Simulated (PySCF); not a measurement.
# Cl₂: electronic structure in real space, part 3 of 4

Aim: take Cl₂ and localise its valence orbitals, analyse its density (charges, bond critical points, surface potential), see where an electron leaves and enters, compute its lowest excited states and pull one bond apart with RHF, UHF and CASSCF.

PySCF 2.14.0; Gaussian basis, gas phase.

### 6 Removing and adding an electron (wB97X/6-31+g*)

input.py

```python
import numpy as np
from pyscf import gto, scf, dft
from pyscf.scf import atom_ks, atom_hf
from scipy.linalg import block_diag

def solve(mol, dm0=None, hcore=None):
    mf = (dft.UKS if mol.spin else dft.RKS)(mol, xc='wb97x')
    mf.grids.level = 3
    mf = mf.density_fit(auxbasis='def2-universal-jkfit')
    mf.conv_tol, mf.max_cycle = 1e-8, 80
    if hcore is not None:
        mf.get_hcore = lambda *args: hcore
    mf.kernel(dm0)
    if not mf.converged:
        mf = mf.newton().run(mf.mo_coeff, mf.mo_occ, max_cycle=30)
    assert mf.converged, 'SCF not converged'
    return mf

mol = gto.M(atom='''
Cl     1.00843     0.00000     0.00000
Cl    -1.00843     0.00000     0.00000
''', basis='6-31+g*', charge=0, spin=0, verbose=4)
mf = solve(mol)
out = dict(e0=mf.e_tot, dm0=mf.make_rdm1(), c=mf.mo_coeff, occ=mf.mo_occ, eps=mf.mo_energy)
for name, dq, spin in [('cation', 1, 1), ('anion', -1, 1)]:
    ion = mol.copy().set(charge=mol.charge + dq, spin=spin).build()
    mi = solve(ion)
    if spin and dq > 0 and mol.nao < 130:
        c, _, stable, _ = mi.stability(return_status=True)
        if not stable:
            mi = solve(ion, mi.make_rdm1(c, mi.mo_occ))
    print(name, 'vertical energy change / eV', (mi.e_tot - mf.e_tot) * 27.211386)
    out.update({'e_' + name: mi.e_tot, 'dm_' + name: mi.make_rdm1(), 's2_' + name: mi.spin_square()[0], 'eps_' + name: mi.mo_energy, 'occ_' + name: mi.mo_occ})
# spherically averaged free atoms, for the promolecule
atm = atom_ks.get_atm_nrks(mol, xc='wb97x')
pro = block_diag(*[(atm[a[0]][2] * atm[a[0]][3]) @ atm[a[0]][2].T for a in mol._atom])
np.savez('result.npz', pro=pro, **out)
```

The run is started by

```console
$ OMP_NUM_THREADS=1 python input.py
```

The program printed:

```text
[ENV] PYSCF_TMPDIR <dir>
[ENV] PYSCF_MAX_MEMORY 1650
[INPUT] verbose = 4
[INPUT] num. atoms = 2
[INPUT] num. electrons = 34
[INPUT] charge = 0
[INPUT] spin (= nelec alpha-beta = 2S) = 0
[INPUT] symmetry False subgroup None
[INPUT] Mole.unit = angstrom
[INPUT] Symbol           X                Y                Z      unit          X                Y                Z       unit  Magmom
[INPUT]  1 Cl     1.008430000000   0.000000000000   0.000000000000 AA    1.905656515795   0.000000000000   0.000000000000 Bohr   0.0
[INPUT]  2 Cl    -1.008430000000   0.000000000000   0.000000000000 AA   -1.905656515795   0.000000000000   0.000000000000 Bohr   0.0

nuclear repulsion = 75.8268863262101
number of shells = 20
number of NR pGTOs = 110
number of NR cGTOs = 44
basis = 6-31+g*
ecp = {}

******** <class 'pyscf.df.df_jk.DFRKS'> ********
method = DFRKS
initial guess = minao
damping factor = 0
level_shift factor = 0
DIIS = <class 'pyscf.scf.diis.CDIIS'>
diis_start_cycle = 1
diis_space = 8
diis_damp = 0
SCF conv_tol = 1e-08
SCF conv_tol_grad = None
SCF max_cycles = 80
direct_scf = False
XC library pyscf.dft.libxc version 7.0.0
    S. Lehtola, C. Steigemann, M. J.T. Oliveira, and M. A.L. Marques.,  SoftwareX 7, 1–5 (2018)
XC functionals = wb97x
    J.-D. Chai and M. Head-Gordon.,  J. Chem. Phys. 128, 084106 (2008)
radial grids:
    Treutler-Ahlrichs [JCP 102, 346 (1995); DOI:10.1063/1.469408] (M4) radial grids

becke partition: Becke, JCP 88, 2547 (1988); DOI:10.1063/1.454033
pruning grids: <function nwchem_prune at 0x7e5a9f98b600>
grids dens level: 3
symmetrized grids: False
atomic radii adjust function: <function treutler_atomic_radii_adjust at 0x7e5a9f98bba0>
small_rho_cutoff = 0
Set gradient conv threshold to 0.0001
Initial guess from minao.
tot grids = 37760
******** <class 'pyscf.df.df.DF'> ********
auxbasis = def2-universal-jkfit
******** <class 'pyscf.df.df.DF'> ********
auxbasis = auxmol.basis = def2-universal-jkfit
init E= -920.384278105021
[... the frontier-level lines of each cycle are left out ...]
cycle= 1 E= -920.293352816757  delta_E= 0.0909  |g|= 0.219  |ddm|= 1.59
cycle= 2 E= -920.304243685054  delta_E= -0.0109  |g|= 0.118  |ddm|= 0.278
cycle= 3 E= -920.307577863526  delta_E= -0.00333  |g|= 0.00811  |ddm|= 0.102
cycle= 4 E= -920.307618138794  delta_E= -4.03e-05  |g|= 0.00137  |ddm|= 0.0175
cycle= 5 E= -920.307619254891  delta_E= -1.12e-06  |g|= 0.000281  |ddm|= 0.00354
cycle= 6 E= -920.307619291261  delta_E= -3.64e-08  |g|= 2.66e-05  |ddm|= 0.000773
cycle= 7 E= -920.30761929166  delta_E= -3.99e-10  |g|= 3.33e-06  |ddm|= 6.94e-05
Extra cycle  E= -920.307619291666  delta_E= -6.14e-12  |g|= 8.95e-07  |ddm|= 1.18e-05
converged SCF energy = -920.307619291666

******** <class 'pyscf.df.df_jk.DFUKS'> ********
method = DFUKS
initial guess = minao
damping factor = 0
level_shift factor = 0
DIIS = <class 'pyscf.scf.diis.CDIIS'>
diis_start_cycle = 1
diis_space = 8
diis_damp = 0
SCF conv_tol = 1e-08
SCF conv_tol_grad = None
SCF max_cycles = 80
direct_scf = False
number electrons alpha = 17  beta = 16
XC library pyscf.dft.libxc version 7.0.0
    S. Lehtola, C. Steigemann, M. J.T. Oliveira, and M. A.L. Marques.,  SoftwareX 7, 1–5 (2018)
XC functionals = wb97x
    J.-D. Chai and M. Head-Gordon.,  J. Chem. Phys. 128, 084106 (2008)
radial grids:
    Treutler-Ahlrichs [JCP 102, 346 (1995); DOI:10.1063/1.469408] (M4) radial grids

becke partition: Becke, JCP 88, 2547 (1988); DOI:10.1063/1.454033
pruning grids: <function nwchem_prune at 0x7e5a9f98b600>
grids dens level: 3
symmetrized grids: False
atomic radii adjust function: <function treutler_atomic_radii_adjust at 0x7e5a9f98bba0>
small_rho_cutoff = 0
Set gradient conv threshold to 0.0001
tot grids = 37760
******** <class 'pyscf.df.df.DF'> ********
auxbasis = def2-universal-jkfit
******** <class 'pyscf.df.df.DF'> ********
auxbasis = auxmol.basis = def2-universal-jkfit
init E= -920.384278105021



cycle= 1 E= -919.811293050106  delta_E= 0.573  |g|=  0.3  |ddm|= 1.28
cycle= 2 E= -919.862796399029  delta_E= -0.0515  |g|= 0.139  |ddm|= 0.528
cycle= 3 E= -919.872180999775  delta_E= -0.00938  |g|= 0.0137  |ddm|= 0.176
cycle= 4 E= -919.872326447764  delta_E= -0.000145  |g|= 0.00345  |ddm|= 0.0393
cycle= 5 E= -919.872335695415  delta_E= -9.25e-06  |g|= 0.000476  |ddm|= 0.00564
cycle= 6 E= -919.87233596348  delta_E= -2.68e-07  |g|= 9.15e-05  |ddm|= 0.00103
cycle= 7 E= -919.872335976152  delta_E= -1.27e-08  |g|= 1.87e-05  |ddm|= 0.000231
cycle= 8 E= -919.872335976726  delta_E= -5.75e-10  |g|= 2.8e-06  |ddm|= 4.85e-05
Extra cycle  E= -919.872335976736  delta_E= -9.55e-12  |g|= 1.12e-06  |ddm|= 4.9e-06
converged SCF energy = -919.872335976736  <S^2> = 0.75321622  2S+1 = 2.0032136
uhf_internal: lowest eigs of H = [8.44923739e-06 1.45802230e-01 1.57276997e-01]
<class 'pyscf.df.df_jk.DFUKS'> wavefunction is stable in the internal stability analysis
cation vertical energy change / eV 11.844662301915648

******** <class 'pyscf.df.df_jk.DFUKS'> ********
method = DFUKS
initial guess = minao
damping factor = 0
level_shift factor = 0
DIIS = <class 'pyscf.scf.diis.CDIIS'>
diis_start_cycle = 1
diis_space = 8
diis_damp = 0
SCF conv_tol = 1e-08
SCF conv_tol_grad = None
SCF max_cycles = 80
direct_scf = False
number electrons alpha = 18  beta = 17
XC library pyscf.dft.libxc version 7.0.0
    S. Lehtola, C. Steigemann, M. J.T. Oliveira, and M. A.L. Marques.,  SoftwareX 7, 1–5 (2018)
XC functionals = wb97x
    J.-D. Chai and M. Head-Gordon.,  J. Chem. Phys. 128, 084106 (2008)
radial grids:
    Treutler-Ahlrichs [JCP 102, 346 (1995); DOI:10.1063/1.469408] (M4) radial grids

becke partition: Becke, JCP 88, 2547 (1988); DOI:10.1063/1.454033
pruning grids: <function nwchem_prune at 0x7e5a9f98b600>
grids dens level: 3
symmetrized grids: False
atomic radii adjust function: <function treutler_atomic_radii_adjust at 0x7e5a9f98bba0>
small_rho_cutoff = 0
Set gradient conv threshold to 0.0001
tot grids = 37760
******** <class 'pyscf.df.df.DF'> ********
auxbasis = def2-universal-jkfit
******** <class 'pyscf.df.df.DF'> ********
auxbasis = auxmol.basis = def2-universal-jkfit
init E= -920.384278105021


cycle= 1 E= -920.313242128032  delta_E= 0.071  |g|= 0.204  |ddm|=  1.6
cycle= 2 E= -920.342446597422  delta_E= -0.0292  |g|= 0.106  |ddm|= 1.51
cycle= 3 E= -920.348159250145  delta_E= -0.00571  |g|= 0.0148  |ddm|= 0.306
cycle= 4 E= -920.348372550393  delta_E= -0.000213  |g|= 0.00654  |ddm|= 0.136
cycle= 5 E= -920.348416616655  delta_E= -4.41e-05  |g|= 0.000982  |ddm|= 0.0392
cycle= 6 E= -920.348419193952  delta_E= -2.58e-06  |g|= 0.00028  |ddm|= 0.0127
cycle= 7 E= -920.348419539723  delta_E= -3.46e-07  |g|= 6.24e-05  |ddm|= 0.00632
cycle= 8 E= -920.348419557348  delta_E= -1.76e-08  |g|= 1.02e-05  |ddm|= 0.00263
cycle= 9 E= -920.348419557726  delta_E= -3.78e-10  |g|= 1.64e-06  |ddm|= 0.000747
Extra cycle  E= -920.348419557727  delta_E= -9.09e-13  |g|= 8.5e-07  |ddm|= 2.65e-05
converged SCF energy = -920.348419557727  <S^2> = 0.7526954  2S+1 = 2.0026936
anion vertical energy change / eV -1.1102317886966386
Spherically averaged atomic KS for {'Cl'}

******** <class 'pyscf.scf.atom_ks.AtomSphAverageRKS'> ********
method = AtomSphAverageRKS
initial guess = vsap
damping factor = 0
level_shift factor = 0
diis_start_cycle = 1
diis_space = 12
SCF conv_tol = 1e-09
SCF conv_tol_grad = None
SCF max_cycles = 50
direct_scf = True
direct_scf_tol = 1e-13
XC library pyscf.dft.libxc version 7.0.0
    S. Lehtola, C. Steigemann, M. J.T. Oliveira, and M. A.L. Marques.,  SoftwareX 7, 1–5 (2018)
XC functionals = wb97x
    J.-D. Chai and M. Head-Gordon.,  J. Chem. Phys. 128, 084106 (2008)
radial grids:
    Treutler-Ahlrichs [JCP 102, 346 (1995); DOI:10.1063/1.469408] (M4) radial grids

becke partition: Becke, JCP 88, 2547 (1988); DOI:10.1063/1.454033
pruning grids: <function nwchem_prune at 0x7e5a9f98b600>
grids dens level: 3
symmetrized grids: False
atomic radii adjust function: <function treutler_atomic_radii_adjust at 0x7e5a9f98bba0>
User specified grid scheme (100, 434)
small_rho_cutoff = 0
Set gradient conv threshold to 3.16228e-05
tot grids = 23744
init E= -384.153464463964
cycle= 1 E= -384.155352932546  delta_E= -0.00189  |g|=    0  |ddm|= 0.108
cycle= 2 E= -384.155474605375  delta_E= -0.000122  |g|=    0  |ddm|= 0.0519
cycle= 3 E= -384.155488935101  delta_E= -1.43e-05  |g|=    0  |ddm|= 0.0134
cycle= 4 E= -384.155490743447  delta_E= -1.81e-06  |g|=    0  |ddm|= 0.00617
cycle= 5 E= -384.155490978633  delta_E= -2.35e-07  |g|=    0  |ddm|= 0.0019
cycle= 6 E= -384.155491009749  delta_E= -3.11e-08  |g|=    0  |ddm|= 0.000782
cycle= 7 E= -384.155491013898  delta_E= -4.15e-09  |g|=    0  |ddm|= 0.000263
cycle= 8 E= -384.155491014491  delta_E= -5.93e-10  |g|=    0  |ddm|= 5.44e-05
Extra cycle  E= -384.155491014533  delta_E= -4.2e-11  |g|=    0  |ddm|= 2.87e-05
Atomic HF for atom  Cl  converged. SCF energy = -384.155491014533
```

Wall time 9.5 s (1 thread of Intel Xeon 6975P-C (Granite Rapids), shared host); peak memory 0.23 GiB.

### 7 What the saved matrices give

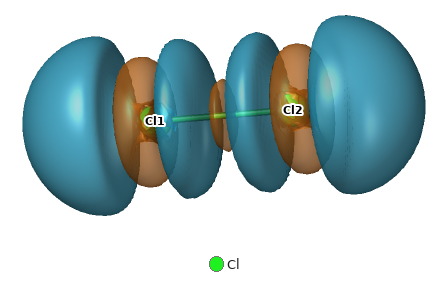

Fukui function f⁺ = ρ(N+1) − ρ(N) at fixed geometry, surfaces at ±0.015 e/Å³ (light blue positive, orange negative).

Which atoms respond most to the addition of an electron?

f⁺ (Hirshfeld-condensed), largest first: Cl1 and Cl2 (0.50 each); the vertical electron affinity is 1.11 eV. Orbital relaxation makes it negative in places (0.14 e in all).

| atom | f⁺ | charge |
| --- | --- | --- |
| Cl1 | +0.50 | 0.00 |
| Cl2 | +0.50 | 0.00 |

### 8 Excited states (wB97X/def2-svpd)

input.py

```python
import numpy as np
from pyscf import gto, scf, dft, tdscf
from pyscf.scf import atom_ks, atom_hf
from scipy.linalg import block_diag

def solve(mol, dm0=None, hcore=None):
    mf = (dft.UKS if mol.spin else dft.RKS)(mol, xc='wb97x')
    mf.grids.level = 3
    mf = mf.density_fit(auxbasis='def2-universal-jkfit')
    mf.conv_tol, mf.max_cycle = 1e-8, 80
    if hcore is not None:
        mf.get_hcore = lambda *args: hcore
    mf.kernel(dm0)
    if not mf.converged:
        mf = mf.newton().run(mf.mo_coeff, mf.mo_occ, max_cycle=30)
    assert mf.converged, 'SCF not converged'
    return mf

mol = gto.M(atom='''
Cl     1.00843     0.00000     0.00000
Cl    -1.00843     0.00000     0.00000
''', basis='def2-svpd', charge=0, spin=0, verbose=4)
mf = solve(mol)
td = mf.TDDFT()
td.nstates, td.singlet, td.conv_tol = 4, True, 1e-5
td.kernel()
td.analyze()
x, y = np.array([p[0] for p in td.xy]), np.array([p[1] + 0 * p[0] for p in td.xy])
f, mu = td.oscillator_strength(), td.transition_dipole()
nto = [td.get_nto(state=i + 1, verbose=4) for i in range(len(td.e))]
# spherically averaged free atoms, for the promolecule
atm = atom_ks.get_atm_nrks(mol, xc='wb97x')
pro = block_diag(*[(atm[a[0]][2] * atm[a[0]][3]) @ atm[a[0]][2].T for a in mol._atom])
np.savez('result.npz', e=td.e, f=f, ok=td.converged, w=[n[0] for n in nto], nto=[n[1] for n in nto], x=x, y=y, c=mf.mo_coeff, occ=mf.mo_occ, eps=mf.mo_energy, pro=pro, mu=mu)
```

The run is started by

```console
$ OMP_NUM_THREADS=1 python input.py
```

The program printed:

```text
[ENV] PYSCF_TMPDIR <dir>
[ENV] PYSCF_MAX_MEMORY 1650
[INPUT] verbose = 4
[INPUT] num. atoms = 2
[INPUT] num. electrons = 34
[INPUT] charge = 0
[INPUT] spin (= nelec alpha-beta = 2S) = 0
[INPUT] symmetry False subgroup None
[INPUT] Mole.unit = angstrom
[INPUT] Symbol           X                Y                Z      unit          X                Y                Z       unit  Magmom
[INPUT]  1 Cl     1.008430000000   0.000000000000   0.000000000000 AA    1.905656515795   0.000000000000   0.000000000000 Bohr   0.0
[INPUT]  2 Cl    -1.008430000000   0.000000000000   0.000000000000 AA   -1.905656515795   0.000000000000   0.000000000000 Bohr   0.0

nuclear repulsion = 75.8268863262101
number of shells = 22
number of NR pGTOs = 90
number of NR cGTOs = 54
basis = def2-svpd
ecp = {}

******** <class 'pyscf.df.df_jk.DFRKS'> ********
method = DFRKS
initial guess = minao
damping factor = 0
level_shift factor = 0
DIIS = <class 'pyscf.scf.diis.CDIIS'>
diis_start_cycle = 1
diis_space = 8
diis_damp = 0
SCF conv_tol = 1e-08
SCF conv_tol_grad = None
SCF max_cycles = 80
direct_scf = False
XC library pyscf.dft.libxc version 7.0.0
    S. Lehtola, C. Steigemann, M. J.T. Oliveira, and M. A.L. Marques.,  SoftwareX 7, 1–5 (2018)
XC functionals = wb97x
    J.-D. Chai and M. Head-Gordon.,  J. Chem. Phys. 128, 084106 (2008)
radial grids:
    Treutler-Ahlrichs [JCP 102, 346 (1995); DOI:10.1063/1.469408] (M4) radial grids

becke partition: Becke, JCP 88, 2547 (1988); DOI:10.1063/1.454033
pruning grids: <function nwchem_prune at 0x774f8c33f600>
grids dens level: 3
symmetrized grids: False
atomic radii adjust function: <function treutler_atomic_radii_adjust at 0x774f8c33fba0>
small_rho_cutoff = 0
Set gradient conv threshold to 0.0001
[... 1 set-up line as earlier in the session ...]
tot grids = 37760
******** <class 'pyscf.df.df.DF'> ********
auxbasis = def2-universal-jkfit
******** <class 'pyscf.df.df.DF'> ********
auxbasis = auxmol.basis = def2-universal-jkfit
init E= -920.121562539799
  HOMO = -0.36319366205273  LUMO = -0.163823373790538  gap/eV = 5.42514
cycle= 1 E= -920.060351226866  delta_E= 0.0612  |g|= 0.21  |ddm|= 1.55
  HOMO = -0.436777008121333  LUMO = -0.0737583997263347  gap/eV = 9.87824
cycle= 2 E= -920.070286883637  delta_E= -0.00994  |g|= 0.119  |ddm|= 0.276
  HOMO = -0.418190836988492  LUMO = -0.0513744303825336  gap/eV = 9.98158
cycle= 3 E= -920.073910691068  delta_E= -0.00362  |g|= 0.00866  |ddm|= 0.114
  HOMO = -0.418980404591667  LUMO = -0.0509563486820148  gap/eV = 10.01444
cycle= 4 E= -920.073957886734  delta_E= -4.72e-05  |g|= 0.00136  |ddm|= 0.0137
  HOMO = -0.418757200537395  LUMO = -0.0507148647086417  gap/eV = 10.01494
cycle= 5 E= -920.073959232204  delta_E= -1.35e-06  |g|= 0.000292  |ddm|= 0.00262
  HOMO = -0.418833962854425  LUMO = -0.0507962702021993  gap/eV = 10.01482
cycle= 6 E= -920.073959266407  delta_E= -3.42e-08  |g|= 3.65e-05  |ddm|= 0.000469
  HOMO = -0.418829778952883  LUMO = -0.0507918621928747  gap/eV = 10.01482
cycle= 7 E= -920.073959267159  delta_E= -7.52e-10  |g|= 5.4e-06  |ddm|= 7.57e-05
  HOMO = -0.418832665055812  LUMO = -0.0507948424996876  gap/eV = 10.01482
Extra cycle  E= -920.07395926717  delta_E= -1.07e-11  |g|= 1.82e-06  |ddm|= 1.48e-05
converged SCF energy = -920.07395926717

******** <class 'pyscf.tdscf.rks.TDDFT'> for <class 'pyscf.df.df_jk.DFRKS'> ********
nstates = 4 singlet
deg_eia_thresh = 1.000e-03
wfnsym = None
conv_tol = 1e-05
eigh lindep = 1e-12
eigh level_shift = 0
eigh max_cycle = 100

Excitation energies (eV)
[3.50169995 3.50169996 6.32588363 6.32588363]

** Singlet excitation energies and oscillator strengths **
Excited State   1:      3.50170 eV    354.07 nm  f=0.0005
      16 -> 18        0.27867
      17 -> 18        0.64733
Excited State   2:      3.50170 eV    354.07 nm  f=0.0005
      16 -> 18        0.64733
      17 -> 18       -0.27867
Excited State   3:      6.32588 eV    196.00 nm  f=0.0000
      14 -> 18        0.22156
      15 -> 18        0.66587
Excited State   4:      6.32588 eV    196.00 nm  f=0.0000
      14 -> 18        0.66587
      15 -> 18       -0.22156

** Transition electric dipole moments (AU) **
state          X           Y           Z        Dip. S.      Osc.
  1         0.0000      0.0766      0.0094      0.0060      0.0005
  2         0.0000     -0.0094      0.0766      0.0060      0.0005
  3        -0.0000     -0.0000      0.0000      0.0000      0.0000
  4         0.0000     -0.0000     -0.0000      0.0000      0.0000

** Transition velocity dipole moments (imaginary part, AU) **
state          X           Y           Z        Dip. S.      Osc.
  1         0.0000      0.0148      0.0018      0.0002      0.0011
  2        -0.0000     -0.0018      0.0148      0.0002      0.0011
  3        -0.0000     -0.0000     -0.0000      0.0000      0.0000
  4        -0.0000      0.0000      0.0000      0.0000      0.0000

** Transition magnetic dipole moments (imaginary part, AU) **
state          X           Y           Z
  1        -0.0000      0.0000      0.0000
  2        -0.0000      0.0000     -0.0000
  3        -0.0000     -0.5831      0.5184
  4         0.0000      0.5184      0.5831
State 1: 3.5017 eV  NTO largest component 0.9967355401069875
    occ-NTO: 0.395406 (MO #16) + 0.918506 (MO #17)
    vir-NTO: 0.994873 (MO #18)
State 2: 3.5017 eV  NTO largest component 0.9967355372366948
    occ-NTO: 0.918506 (MO #16) + -0.395406 (MO #17)
    vir-NTO: 0.994873 (MO #18)
State 3: 6.32588 eV  NTO largest component 0.993717577169672
    occ-NTO: 0.315718 (MO #14) + 0.948853 (MO #15)
    vir-NTO: 0.994438 (MO #18)
State 4: 6.32588 eV  NTO largest component 0.9937175771721226
    occ-NTO: 0.948853 (MO #14) + -0.315718 (MO #15)
    vir-NTO: 0.994438 (MO #18)
Spherically averaged atomic KS for {'Cl'}

******** <class 'pyscf.scf.atom_ks.AtomSphAverageRKS'> ********
method = AtomSphAverageRKS
initial guess = vsap
damping factor = 0
level_shift factor = 0
diis_start_cycle = 1
diis_space = 12
SCF conv_tol = 1e-09
SCF conv_tol_grad = None
SCF max_cycles = 50
direct_scf = True
direct_scf_tol = 1e-13
XC library pyscf.dft.libxc version 7.0.0
    S. Lehtola, C. Steigemann, M. J.T. Oliveira, and M. A.L. Marques.,  SoftwareX 7, 1–5 (2018)
XC functionals = wb97x
    J.-D. Chai and M. Head-Gordon.,  J. Chem. Phys. 128, 084106 (2008)
radial grids:
    Treutler-Ahlrichs [JCP 102, 346 (1995); DOI:10.1063/1.469408] (M4) radial grids

becke partition: Becke, JCP 88, 2547 (1988); DOI:10.1063/1.454033
pruning grids: <function nwchem_prune at 0x774f8c33f600>
grids dens level: 3
symmetrized grids: False
atomic radii adjust function: <function treutler_atomic_radii_adjust at 0x774f8c33fba0>
User specified grid scheme (100, 434)
small_rho_cutoff = 0
Set gradient conv threshold to 3.16228e-05
tot grids = 23744
init E= -384.03597132275
cycle= 1 E= -384.038812346668  delta_E= -0.00284  |g|=    0  |ddm|= 0.141
cycle= 2 E= -384.039065005191  delta_E= -0.000253  |g|=    0  |ddm|= 0.0726
cycle= 3 E= -384.039106507213  delta_E= -4.15e-05  |g|=    0  |ddm|= 0.0238
cycle= 4 E= -384.039113850132  delta_E= -7.34e-06  |g|=    0  |ddm|= 0.0118
cycle= 5 E= -384.039115182355  delta_E= -1.33e-06  |g|=    0  |ddm|= 0.00462
cycle= 6 E= -384.03911542585  delta_E= -2.43e-07  |g|=    0  |ddm|= 0.00208
cycle= 7 E= -384.039115470476  delta_E= -4.46e-08  |g|=    0  |ddm|= 0.000867
cycle= 8 E= -384.039115478661  delta_E= -8.19e-09  |g|=    0  |ddm|= 0.000377
cycle= 9 E= -384.039115480162  delta_E= -1.5e-09  |g|=    0  |ddm|= 0.00016
cycle= 10 E= -384.039115480484  delta_E= -3.23e-10  |g|=    0  |ddm|= 3.8e-05
Extra cycle  E= -384.039115480497  delta_E= -1.24e-11  |g|=    0  |ddm|= 1.47e-05
Atomic HF for atom  Cl  converged. SCF energy = -384.039115480497
```

Run time: 18 s. Hardware: 1 thread of Intel Xeon 6975P-C (Granite Rapids), shared host; peak memory 0.27 GiB.

### 9 Analysis of result.npz

Full linear response singlet states:

```
state  energy (eV)      f  leading pair's weight
   S1         3.50  0.001                   1.00
   S2         3.50  0.001                   1.00
   S3         6.33  0.000                   0.99
   S4         6.33  0.000                   0.99
```

(Part 3 of 4 ends here.)
